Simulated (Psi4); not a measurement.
# HNO2 (nitrous acid): B3LYP/6-31G(d) (Cartesian functions)

What is the vertical ionisation energy of HNO2 (nitrous acid) at B3LYP/6-31G* (Cartesian functions)? 

The results are computed with Psi4 1.11.

**What is known from experiment.**

Nitrous acid has planar trans and cis conformers, which need separate calculations. For the ideal gas at 0 K, a reference work gives formation enthalpies from the elements of $-17.37 \pm 0.32$ kcal/mol (trans) and $-16.85 \pm 0.32$ kcal/mol (cis) [1]. Another compilation gives $-78.66$ and $-76.57$ kJ/mol, respectively, for the gas [2]; these fit room temperature rather than 0 K, since the thermal shift makes the formation enthalpy more negative by roughly 6 kJ/mol. Both place trans lower, by $0.52$ kcal/mol [1] and $2.09$ kJ/mol [2]. Zero-point energy makes the 0 K formation enthalpies less negative than static reaction energies, by roughly 5 kcal/mol. The total dipole moment of the gas-phase cis conformer is compiled as $1.423$ D [4].

Infrared spectra were taken at 11 K in solid argon, on material sublimed from electron-irradiated ice and redeposited with the argon; both conformers were identified by comparison with literature band positions [3]. The trans lines include the O–H stretch at $3568.4$ cm$^{-1}$, the N=O stretch at $1688.1$ cm$^{-1}$ and, as the lower member of a close pair, the N–O–H bend at $1263.8$ cm$^{-1}$ [3]. For cis, the N=O stretch lies at $1632.8$ cm$^{-1}$ and the N–O stretch at $850.2$ cm$^{-1}$ [3]. These are anharmonic fundamentals of a molecule held in a matrix. A harmonic calculation should place the O–H stretch higher, by roughly 200 cm$^{-1}$, mostly through anharmonicity, with a smaller contribution from the lowering of this mode by argon.

Sources

[1] a printed reference work, on enthalpies of formation of small gas molecules
[2] a printed reference work, on thermochemical data and chemical exergy of inorganic compounds
[3] "VIZSLA -- Versatile Ice Zigzag Sublimation Setup for Laboratory Astrochemistry" (2021, arXiv:2107.00445)
[4] a printed reference work, on electric dipole moments of small molecules

The runs below aren't set against these values.

## 1. The molecule

HNO2: 4 atoms, total charge 0, spin state singlet. As SMILES, `O=NO`. The shape is that of a PBE0-D4/def2-TZVP optimisation.

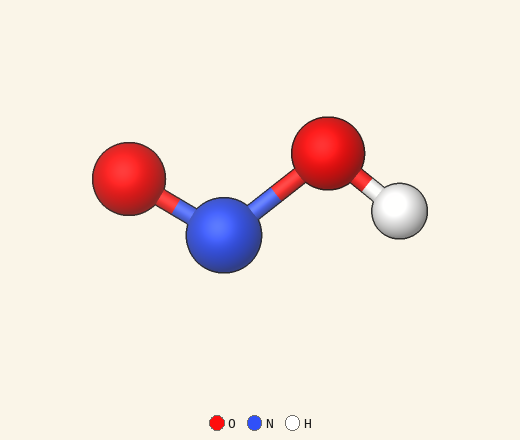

The structure, seen from a chosen angle (oxygen red, nitrogen blue, hydrogen white).

## 2. A single-point energy at B3LYP/6-31G(d) (Cartesian functions)

job.in reads:

```
memory 2200 MB

molecule system {
  0 1
  O
  N 1 1.161832
  O 2 1.397344 1 111.21317
  H 3 0.966964 2 102.94714 1 -179.99954
  symmetry c1
  no_reorient
  no_com
}

set {
  basis                6-31G*
  puream               false
  e_convergence        1e-09
  d_convergence        1e-08
  scf_type             pk
  dft_radial_points    99
  dft_spherical_points 590
}

energy("b3lyp")
```

The run is started by

```
psi4 -i job.in -o job.out -n 1
```

job.out:

```text
[...]
  Running in c1 symmetry.
[...]
  Nuclear repulsion =   70.553842733115431
[...]
  Multiplicity = 1
[...]
  Nalpha       = 12
  Nbeta        = 12
[...]
    Number of basis functions: 47
[...]
   @RKS iter   1:  -205.58629260684904   -2.32647e-01   1.17444e-02 DIIS/ADIIS
[...]
   @RKS iter  11:  -205.69411268068072   -5.11591e-13   3.65859e-09 DIIS
[...]
    Orbital Energies [Eh]
    ---------------------
    Doubly Occupied:
       1A    -19.229312     2A    -19.219621     3A    -14.519334
       4A     -1.240643     5A     -1.067506     6A     -0.687783
       7A     -0.571474     8A     -0.511054     9A     -0.510025
      10A     -0.416096    11A     -0.351213    12A     -0.275301
[...]
  @RKS Final Energy:  -205.69411268068072
   => Energetics <=
    Nuclear Repulsion Energy =             70.5538427331154310
    One-Electron Energy =                -421.1581675743509550
    Two-Electron Energy =                 164.5973855230751610
    DFT Exchange-Correlation Energy =     -19.6871733625203191
    Empirical Dispersion Energy =           0.0000000000000000
    VV10 Nonlocal Energy =                  0.0000000000000000
    Total Energy =                       -205.6941126806807176
[...]
 Multipole Moments:
 ------------------------------------------------------------------------------------
     Multipole            Electronic (a.u.)      Nuclear  (a.u.)        Total (a.u.)
 ------------------------------------------------------------------------------------
 L = 1.  Multiply by 2.5417464519 to convert [e a0] to [Debye]
 Dipole X            :          0.0000019           -0.0000069           -0.0000050
 Dipole Y            :          0.5906408           -0.6550151           -0.0643743
 Dipole Z            :         -0.6856394            1.5491681            0.8635286
 Magnitude           :                                                    0.8659248
[...]
```

Run time: 7.2 s. Hardware: 1 thread of Intel Xeon Platinum 8259CL at 2.50GHz (Skylake/Cascade Lake), shared host; peak memory 0.51 GiB.

## 3. The doublet cation: energy and gradient at UB3LYP/6-31G(d) (Cartesian functions)

hno2.xyz reads:

```xyz
4
HNO2
O      0.413650     0.047230     1.437260
N      0.320150    -0.419400     0.377370
O     -0.362650     0.434660    -0.492650
H     -0.371140    -0.062490    -1.321980
```

run.py reads:

```python
import numpy as np
from ase.calculators.psi4 import Psi4
from ase.io import read

mol = read('hno2.xyz')
calc = Psi4(atoms=mol, method='b3lyp', basis='6-31G*', memory='2200MB', num_threads=1, charge=1, multiplicity=2, label='psi4-calc', reference='uks')
calc.psi4.set_options({'puream': False, 'e_convergence': 1e-09, 'd_convergence': 1e-08, 'scf_type': 'pk', 'dft_radial_points': 99, 'dft_spherical_points': 590, 'maxiter': 100})
mol.calc = calc

forces = mol.get_forces()
print(f'energy: {mol.get_potential_energy():.6f} eV')
print('forces / eV A^-1')
print(np.round(forces, 5))
```

The run is started by

```
python run.py
```

psi4-calc.dat:

```text
[...]
  Running in c1 symmetry.
[...]
  Nuclear repulsion =   70.553867106049779
[...]
  Multiplicity = 2
[...]
  Nalpha       = 12
  Nbeta        = 11
[...]
    Number of basis functions: 47
[...]
   @UKS iter   1:  -205.20416463346317    1.49483e-01   9.93165e-03 ADIIS/DIIS
[...]
   @UKS iter  15:  -205.28899694232038   -7.38964e-13   6.47338e-09 DIIS
[...]
   @S^2 Observed:                7.572102526E-01
[...]
    Orbital Energies [Eh]
    ---------------------
    Alpha Occupied:
       1A    -19.671143     2A    -19.604632     3A    -14.925658
       4A     -1.638968     5A     -1.439888     6A     -1.061020
       7A     -0.956493     8A     -0.890880     9A     -0.883361
      10A     -0.790073    11A     -0.706014    12A     -0.685258
    Alpha Virtual:
      13A     -0.449003    14A     -0.243933    15A     -0.184045
      16A     -0.011772    17A      0.292034    18A      0.300079
      19A      0.325083    20A      0.389932    21A      0.447351
      22A      0.506837    23A      0.546590    24A      0.579674
      25A      0.593913    26A      0.642354    27A      0.738660
[...]
  @UKS Final Energy:  -205.28899694232038
   => Energetics <=
    Nuclear Repulsion Energy =             70.5538671060497791
    One-Electron Energy =                -412.2178765813144992
    Two-Electron Energy =                 155.6925500228738315
    DFT Exchange-Correlation Energy =     -19.3175374899295029
    Empirical Dispersion Energy =           0.0000000000000000
    VV10 Nonlocal Energy =                  0.0000000000000000
    Total Energy =                       -205.2889969423203809
[...]
 Multipole Moments:
 ------------------------------------------------------------------------------------
     Multipole            Electronic (a.u.)      Nuclear  (a.u.)        Total (a.u.)
 ------------------------------------------------------------------------------------
 L = 1.  Multiply by 2.5417464519 to convert [e a0] to [Debye]
 Dipole X            :          0.4094553           -0.4475488           -0.0380935
 Dipole Y            :         -0.3646010           -0.0906441           -0.4552451
 Dipole Z            :          0.7595833           -1.6187798           -0.8591965
 Magnitude           :                                                    0.9730971
[...]
  -Total Gradient:
     Atom            X                  Y                   Z
    ------   -----------------  -----------------  -----------------
       1       -0.014119890802     0.033263241672     0.007159785418
       2        0.029641156784    -0.069638453183    -0.014724123378
       3       -0.019457412147     0.027540165754    -0.019630137433
       4        0.003938089049     0.008833854072     0.027198948246
[...]
```

Standard output:

```text
energy: -5586.198142 eV
forces / eV A^-1
[[ 0.72607 -1.71046 -0.36817]
 [-1.52421  3.58095  0.75714]
 [ 1.00054 -1.41617  1.00942]
 [-0.2025  -0.45426 -1.39863]]
```

Run time: 16 s. Hardware: 1 thread of Intel Xeon Platinum 8259CL at 2.50GHz (Skylake/Cascade Lake), shared host; peak memory 0.52 GiB.

## 4. What came out

Level: B3LYP/6-31G* (Cartesian functions).

```
                                          quantity          value
                        singlet HNO2: total energy  -205.69411 Eh
                       singlet HNO2: dipole moment         2.20 D
                         singlet HNO2: HOMO energy       -7.49 eV
                         singlet HNO2: LUMO energy       -2.02 eV
                       singlet HNO2: HOMO–LUMO gap        5.47 eV
                      doublet cation: total energy  -205.28900 Eh
doublet cation: HOMO energy (highest over α and β)      -18.65 eV
 doublet cation: LUMO energy (lowest over α and β)      -14.55 eV
                              doublet cation: ⟨S²⟩          0.757
          doublet cation: largest force on an atom     3.965 eV/Å
vertical ionisation energy (to the doublet cation)      11.024 eV
```

In words: The vertical ionisation energy comes to 11.02 eV (1064 kJ/mol). The negative HOMO energy of the first species, 7.49 eV, lies 3.53 eV below that difference.
